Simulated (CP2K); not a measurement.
# MP2/def2-TZVPP run of CH3F (SMILES CF)

What is the energy change on altering one bond length of CH3F at MP2/def2-TZVPP? 

The calculation is run with CP2K 2026.2.

1 further run of the same task is left out (set aside as unsound or not needed).

**Experimental background.**

The species is fluoromethane, a symmetric top of C₃ᵥ symmetry, and most of the values are compiled ones from reference works. The compiled geometry has a C–F bond of 1.383 Å, a C–H bond of 1.100 Å and an H–C–H angle of 110.6° [6]; a rounded C–F length of 139 pm is also tabulated [10]. Hard X-ray diffraction on the fluid near and above its critical point gave a C–F distance of 1.416 ± 0.008 Å, independent of density [9]. This distance, called an equilibrium one in the source, comes from a Debye-equation fit with a separate displacement parameter [9]. It exceeds the compiled 1.383 Å by 0.033 Å, about four times its stated uncertainty, and is unusually long for this molecule, so it is a poor reference for the free-molecule geometry. The rotational constant B, perpendicular to the symmetry axis, is 25536.12 MHz [8]. An older microwave value of 0.851204 cm⁻¹ [7] is about 0.07% lower on conversion; the former is preferred because it matches the well-established ground-state constant.

The C–F stretch ν₃ of the isolated monomer lies at 1048.6 cm⁻¹ in the infrared [13]. An older compiled value puts the CH₃ deformation ν₂ at 1468 cm⁻¹ [14], but this figure is closer to the degenerate deformation ν₅, which lies slightly above ν₂, so the assignment is doubtful. The electric dipole moment is given as 6.19 × 10⁻³⁰ C m [1], 1.85 D [2] and 1.858 D [3], which agree to within 0.01 D. The mean static polarisability, from the dielectric constant, is 3.30 × 10⁻⁴⁰ C² m² J⁻¹ [1].

Photoelectron spectroscopy gives an adiabatic ionisation energy of 12.54 eV and a vertical one of 13.05 eV for the 2e orbital [4]; another compilation has 12.47 eV for the first ionisation energy [5]. The vertical value is the one to set beside a calculation at the fixed geometry of the neutral molecule. Core-level binding energies from X-ray photoelectron spectroscopy are 293.6 ± 0.2 eV for C 1s and 692.4 ± 0.2 eV for F 1s [11]. The proton affinity is 598.9 kJ/mol [12], and the C–F bond strength, for dissociation into CH₃ and F, is 460 kJ/mol [10]. Relative to a static calculation, anharmonicity lowers the C–F stretch by roughly 20–30 cm⁻¹, zero-point energy lowers the bond strength by roughly 25 kJ/mol, and the dielectric polarisability includes a positive vibrational part beyond the electronic one.

The compiled ¹H NMR shifts of the methyl protons are 4.26 ppm [18], 4.3 ppm [17] and 4.5 ppm [16], and the geminal ²J(H–H) coupling is −9.6 Hz [15]; these are suited only to coarse comparison.

Sources

[1] a printed reference work, on molecular polarisabilities and hyperpolarisabilities of small molecules
[2] a printed reference work, on gas-phase electric dipole moments of small molecules
[3] a printed reference work, on permittivity and dipole moments of gases
[4] a printed reference work, on ionization energies of small gas-phase molecules
[5] a printed reference work, on gas-phase proton affinities and ionisation energies
[6] a printed reference work, on calculated and experimental geometries of small molecules
[7] a printed reference work, on microwave rotational spectroscopy of symmetric top molecules
[8] a printed reference work, on rotational energy levels of symmetric rotor molecules
[9] "The structure of fluid trifluoromethane and methylfluoride" (2000, arXiv:cond-mat/0006157)
[10] a printed reference work, on naming, properties and preparation of alkyl halides
[11] a printed reference work, on core-level binding energies of small gas molecules
[12] a printed reference work, on gas-phase proton affinities of small molecules
[13] a printed reference work, on infrared predissociation spectroscopy of size-selected molecular clusters
[14] a printed reference work, on photoelectron spectra of fluoromethanes and halogenated ethane
[15] a printed reference work, on geminal proton coupling constants in NMR spectroscopy
[16] a printed reference work, on proton NMR chemical shifts of organic groups
[17] a printed reference work, on proton NMR shifts, units and azeotrope tables
[18] a printed reference work, on proton NMR chemical shifts and substituent effects

This is context; the session makes no direct comparison.

## (1) The molecule

The species is CH3F (5 atoms), meant as a singlet with charge 0. As SMILES, `CF`. The coordinates come from a PBE0-D4/def2-TZVP relaxation.

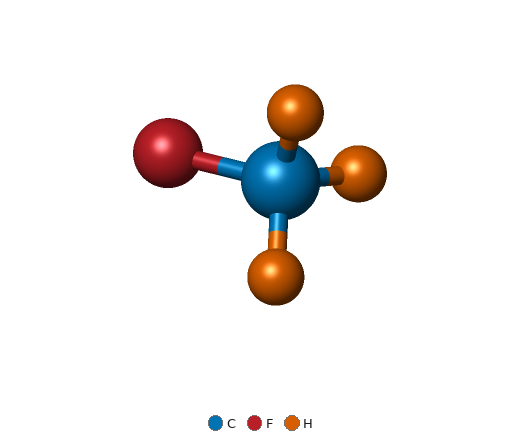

Viewed from a chosen angle; carbon blue, fluorine red, hydrogen orange.

## (2) A single-point energy at MP2/def2-TZVPP

The input, molecule.xyz:

```xyz
5

C     -0.050700     0.032900     0.007800
F      1.094100    -0.710500    -0.168600
H     -0.918700    -0.626900    -0.058000
H     -0.104800     0.796000    -0.772000
H     -0.019800     0.508500     0.990700
```

The input, mol.inp:

```
&GLOBAL
  PROJECT_NAME mol
  RUN_TYPE ENERGY
  PRINT_LEVEL MEDIUM
&END GLOBAL
&FORCE_EVAL
  METHOD Quickstep
  &DFT
    BASIS_SET_FILE_NAME ./def2_tzvpp.basis
    POTENTIAL_FILE_NAME POTENTIAL
    &QS
      METHOD GAPW
      EPS_DEFAULT 1.0E-10
    &END QS
    # real-space grids
    &MGRID
      CUTOFF 280
      REL_CUTOFF 50
      NGRIDS 4
    &END MGRID
    &POISSON
      PERIODIC NONE
      POISSON_SOLVER MULTIPOLE
    &END POISSON
    # SCF settings
    &SCF
      SCF_GUESS ATOMIC
      EPS_SCF 1.0E-07
      MAX_SCF 150
      ADDED_MOS 10
      &DIAGONALIZATION
        ALGORITHM STANDARD
      &END DIAGONALIZATION
      &MIXING
        METHOD DIRECT_P_MIXING
        ALPHA 0.4
      &END MIXING
    &END SCF
    # exchange and correlation
    &XC
      &XC_FUNCTIONAL NONE
      &END XC_FUNCTIONAL
      # exact exchange
      &HF
        FRACTION 1
        &SCREENING
          EPS_SCHWARZ 1.0E-10
        &END SCREENING
        &MEMORY
          MAX_MEMORY 1050
        &END MEMORY
      &END HF
      &WF_CORRELATION
        &MP2
          METHOD DIRECT_CANONICAL
        &END MP2
        MEMORY 900
      &END WF_CORRELATION
    &END XC
    # extra output
    &PRINT
      &MOMENTS
        PERIODIC F
        REFERENCE COM
        MAX_MOMENT 1
      &END MOMENTS
      &MO ON
        ENERGIES T
        OCCUPATION_NUMBERS T
        NDIGITS 6
        &EACH
          QS_SCF 0
        &END EACH
        ADD_LAST NUMERIC
      &END MO
      &LOWDIN ON
      &END LOWDIN
      &HIRSHFELD OFF
      &END HIRSHFELD
    &END PRINT
  &END DFT
  &SUBSYS
    &CELL
      ABC 9 8.5 8.8
      PERIODIC NONE
    &END CELL
    &TOPOLOGY
      COORD_FILE_NAME molecule.xyz
      COORD_FILE_FORMAT XYZ
      &CENTER_COORDINATES
      &END CENTER_COORDINATES
    &END TOPOLOGY
    &KIND C
      BASIS_SET def2-TZVPP
      POTENTIAL ALL
      LEBEDEV_GRID 194
      RADIAL_GRID 100
    &END KIND
    &KIND F
      BASIS_SET def2-TZVPP
      POTENTIAL ALL
      LEBEDEV_GRID 194
      RADIAL_GRID 100
    &END KIND
    &KIND H
      BASIS_SET def2-TZVPP
      POTENTIAL ALL
      LEBEDEV_GRID 194
      RADIAL_GRID 100
    &END KIND
  &END SUBSYS
&END FORCE_EVAL
```

Command:

```bash
$ OMP_NUM_THREADS=1 cp2k.psmp -i mol.inp -o mol.out
```

The log of the run:

```text
CP2K| version string:                                       CP2K version 2026.2
[...]
 GLOBAL| Method name                                                        CP2K
[...]
 GLOBAL| Run type                                                         ENERGY
[...]
 DFT| Spin restricted Kohn-Sham (RKS) calculation                            RKS
 DFT| Multiplicity                                                             1
[...]
 DFT| Charge                                                                   0
[...]
 QS| Method:                                                                GAPW
[...]
 QS| Density cutoff [a.u.]:                                                140.0
[...]
 QS| Relative density cutoff [a.u.]:                                        25.0
[...]
                             - Atoms:                                          5
[...]
                             - Spherical basis functions:                    104
[...]
 Number of electrons:                                                         18
[...]
     1 P_Mix/Diag. 0.40E+00    5.9     0.29655013      -139.3360287112 -1.39E+02
[...]
    15 DIIS/Diag.  0.20E-06    0.9     0.00000004      -139.1022056579 -2.84E-13
  *** SCF run converged in    15 steps ***
[...]
  Overlap energy of the core charge distribution:               0.00000248322021
  Self energy of the core charge distribution:               -137.90755818045756
  Core Hamiltonian energy:                                    -10.54459348610699
  Hartree energy:                                              34.98438057748518
  Exchange-correlation energy:                                  0.00000000000000
  Hartree-Fock Exchange energy:                               -16.34133408284978
[...]
                     Mulliken Population Analysis
 #  Atom  Element  Kind  Atomic population                           Net charge
       1     C        1          5.887017                              0.112983
       2     F        2          9.309237                             -0.309237
       3     H        3          0.934169                              0.065831
       4     H        3          0.934761                              0.065239
       5     H        3          0.934815                              0.065185
 # Total charge                             18.000000                 -0.000000
[...]
  Dipole moment [Debye]
    X= -0.1679030E+01 Y=  0.1091114E+01 Z=  0.2594318E+00  Total=      2.0191525
[...]
 ENERGY| Total FORCE_EVAL ( QS ) energy [hartree]           -139.571869651699330
[...]
```

Run time: 21 s. Hardware: 1 thread of Intel Xeon at 2.70GHz, shared host; peak memory 0.54 GiB.

## (3) The distorted shape

The input, molecule.xyz:

```xyz
5

C     -0.034471    -0.196017     0.241726
F      1.110329    -0.939417     0.065326
H     -0.902471    -0.855817     0.175926
H     -0.104800     0.796000    -0.772000
H     -0.003571     0.279583     1.224626
```

The input, molecule.inp:

```
&FORCE_EVAL
 METHOD QS
 &DFT
  BASIS_SET_FILE_NAME ./def2_tzvpp.basis
  POTENTIAL_FILE_NAME POTENTIAL
  &QS
   METHOD GAPW
   EPS_DEFAULT 1.0E-10
  &END
  &MGRID
   CUTOFF 280
   REL_CUTOFF 50
   NGRIDS 4
  &END
  &POISSON
   PERIODIC NONE
   POISSON_SOLVER MULTIPOLE
  &END
  &SCF
   SCF_GUESS ATOMIC
   EPS_SCF 1.0E-07
   MAX_SCF 150
   ADDED_MOS 10
   &DIAGONALIZATION
    ALGORITHM STANDARD
   &END
   &MIXING
    METHOD DIRECT_P_MIXING
    ALPHA 0.4
   &END
  &END
  &XC
   &XC_FUNCTIONAL NONE
   &END
   &HF
    FRACTION 1
    &SCREENING
     EPS_SCHWARZ 1.0E-10
    &END
    &MEMORY
     MAX_MEMORY 1050
    &END
   &END
   &WF_CORRELATION
    &MP2
     METHOD DIRECT_CANONICAL
    &END
    MEMORY 900
   &END
  &END
  &PRINT
   &MOMENTS
    PERIODIC F
    REFERENCE COM
    MAX_MOMENT 1
   &END
   &MO ON
    ENERGIES T
    OCCUPATION_NUMBERS T
    NDIGITS 6
    &EACH
     QS_SCF 0
    &END
    ADD_LAST NUMERIC
   &END
   &LOWDIN ON
   &END
   &HIRSHFELD OFF
   &END
  &END
 &END
 &SUBSYS
  &CELL
   ABC 9 8.7 9
   PERIODIC NONE
  &END
  &TOPOLOGY
   COORD_FILE_NAME molecule.xyz
   COORD_FILE_FORMAT XYZ
   &CENTER_COORDINATES
   &END
  &END
  &KIND C
   BASIS_SET def2-TZVPP
   POTENTIAL ALL
   LEBEDEV_GRID 194
   RADIAL_GRID 100
  &END
  &KIND F
   BASIS_SET def2-TZVPP
   POTENTIAL ALL
   LEBEDEV_GRID 194
   RADIAL_GRID 100
  &END
  &KIND H
   BASIS_SET def2-TZVPP
   POTENTIAL ALL
   LEBEDEV_GRID 194
   RADIAL_GRID 100
  &END
 &END
&END

&GLOBAL
 PROJECT molecule
 RUN_TYPE ENERGY
 PRINT_LEVEL MEDIUM
&END
```

Command:

```bash
$ OMP_NUM_THREADS=1 cp2k.psmp -i molecule.inp > molecule.out 2>&1
```

The log of the run:

```text
CP2K| version string:                                       CP2K version 2026.2
[...]
 GLOBAL| Method name                                                        CP2K
[...]
 GLOBAL| Run type                                                         ENERGY
[...]
 DFT| Spin restricted Kohn-Sham (RKS) calculation                            RKS
 DFT| Multiplicity                                                             1
[...]
 DFT| Charge                                                                   0
[...]
 QS| Method:                                                                GAPW
[...]
 QS| Density cutoff [a.u.]:                                                140.0
[...]
 QS| Relative density cutoff [a.u.]:                                        25.0
[...]
                             - Atoms:                                          5
[...]
                             - Spherical basis functions:                    104
[...]
 Number of electrons:                                                         18
[...]
     1 P_Mix/Diag. 0.40E+00    5.9     0.26722769      -139.1401591036 -1.39E+02
[...]
    15 DIIS/Diag.  0.17E-06    0.7     0.00000008      -139.0586292035 -4.55E-13
  *** SCF run converged in    15 steps ***
[...]
  Overlap energy of the core charge distribution:               0.00000165847355
  Self energy of the core charge distribution:               -137.90755818045756
  Core Hamiltonian energy:                                    -10.82164114382699
  Hartree energy:                                              35.22576581382279
  Exchange-correlation energy:                                  0.00000000000000
  Hartree-Fock Exchange energy:                               -16.23001133255079
[...]
                     Mulliken Population Analysis
 #  Atom  Element  Kind  Atomic population                           Net charge
       1     C        1          5.911000                              0.089000
       2     F        2          9.289727                             -0.289727
       3     H        3          0.917962                              0.082038
       4     H        3          0.962667                              0.037333
       5     H        3          0.918643                              0.081357
 # Total charge                             18.000000                 -0.000000
[...]
  Dipole moment [Debye]
    X= -0.1614929E+01 Y=  0.8008010E+00 Z=  0.5186947E+00  Total=      1.8757190
[...]
 ENERGY| Total FORCE_EVAL ( QS ) energy [hartree]           -139.531883661383375
[...]
```

Run time: 20 s. Hardware: 1 thread of Intel Xeon at 2.70GHz, shared host; peak memory 0.55 GiB.

## (4) Results

At MP2/def2-TZVPP:

| quantity | value |
| --- | --- |
| first shape: total energy | -139.57187 Eh |
| first shape: dipole moment (of the density that the program reports) | 2.02 D |
| first shape: HOMO energy (Hartree–Fock orbitals) | -14.38 eV |
| first shape: LUMO energy (Hartree–Fock orbitals) | 4.20 eV |
| first shape: HOMO–LUMO gap (Hartree–Fock orbitals) | 18.58 eV |
| first shape: correlation energy | -469.7 mEh |
| distorted shape: total energy | -139.53188 Eh |
| distorted shape: dipole moment (of the density that the program reports) | 1.88 D |
| distorted shape: HOMO energy (Hartree–Fock orbitals) | -12.95 eV |
| distorted shape: LUMO energy (Hartree–Fock orbitals) | 3.68 eV |
| distorted shape: HOMO–LUMO gap (Hartree–Fock orbitals) | 16.63 eV |
| distorted shape: correlation energy | -473.3 mEh |
| energy change with the C1–H4 bond stretched from 1.092 to 1.420 Å | 1.088 eV |

What this shows: With the C1–H4 bond stretched from 1.092 to 1.420 Å the energy rises by 1.09 eV (25 kcal/mol). The first shape isn't relaxed at this level, so the change isn't measured from a minimum.
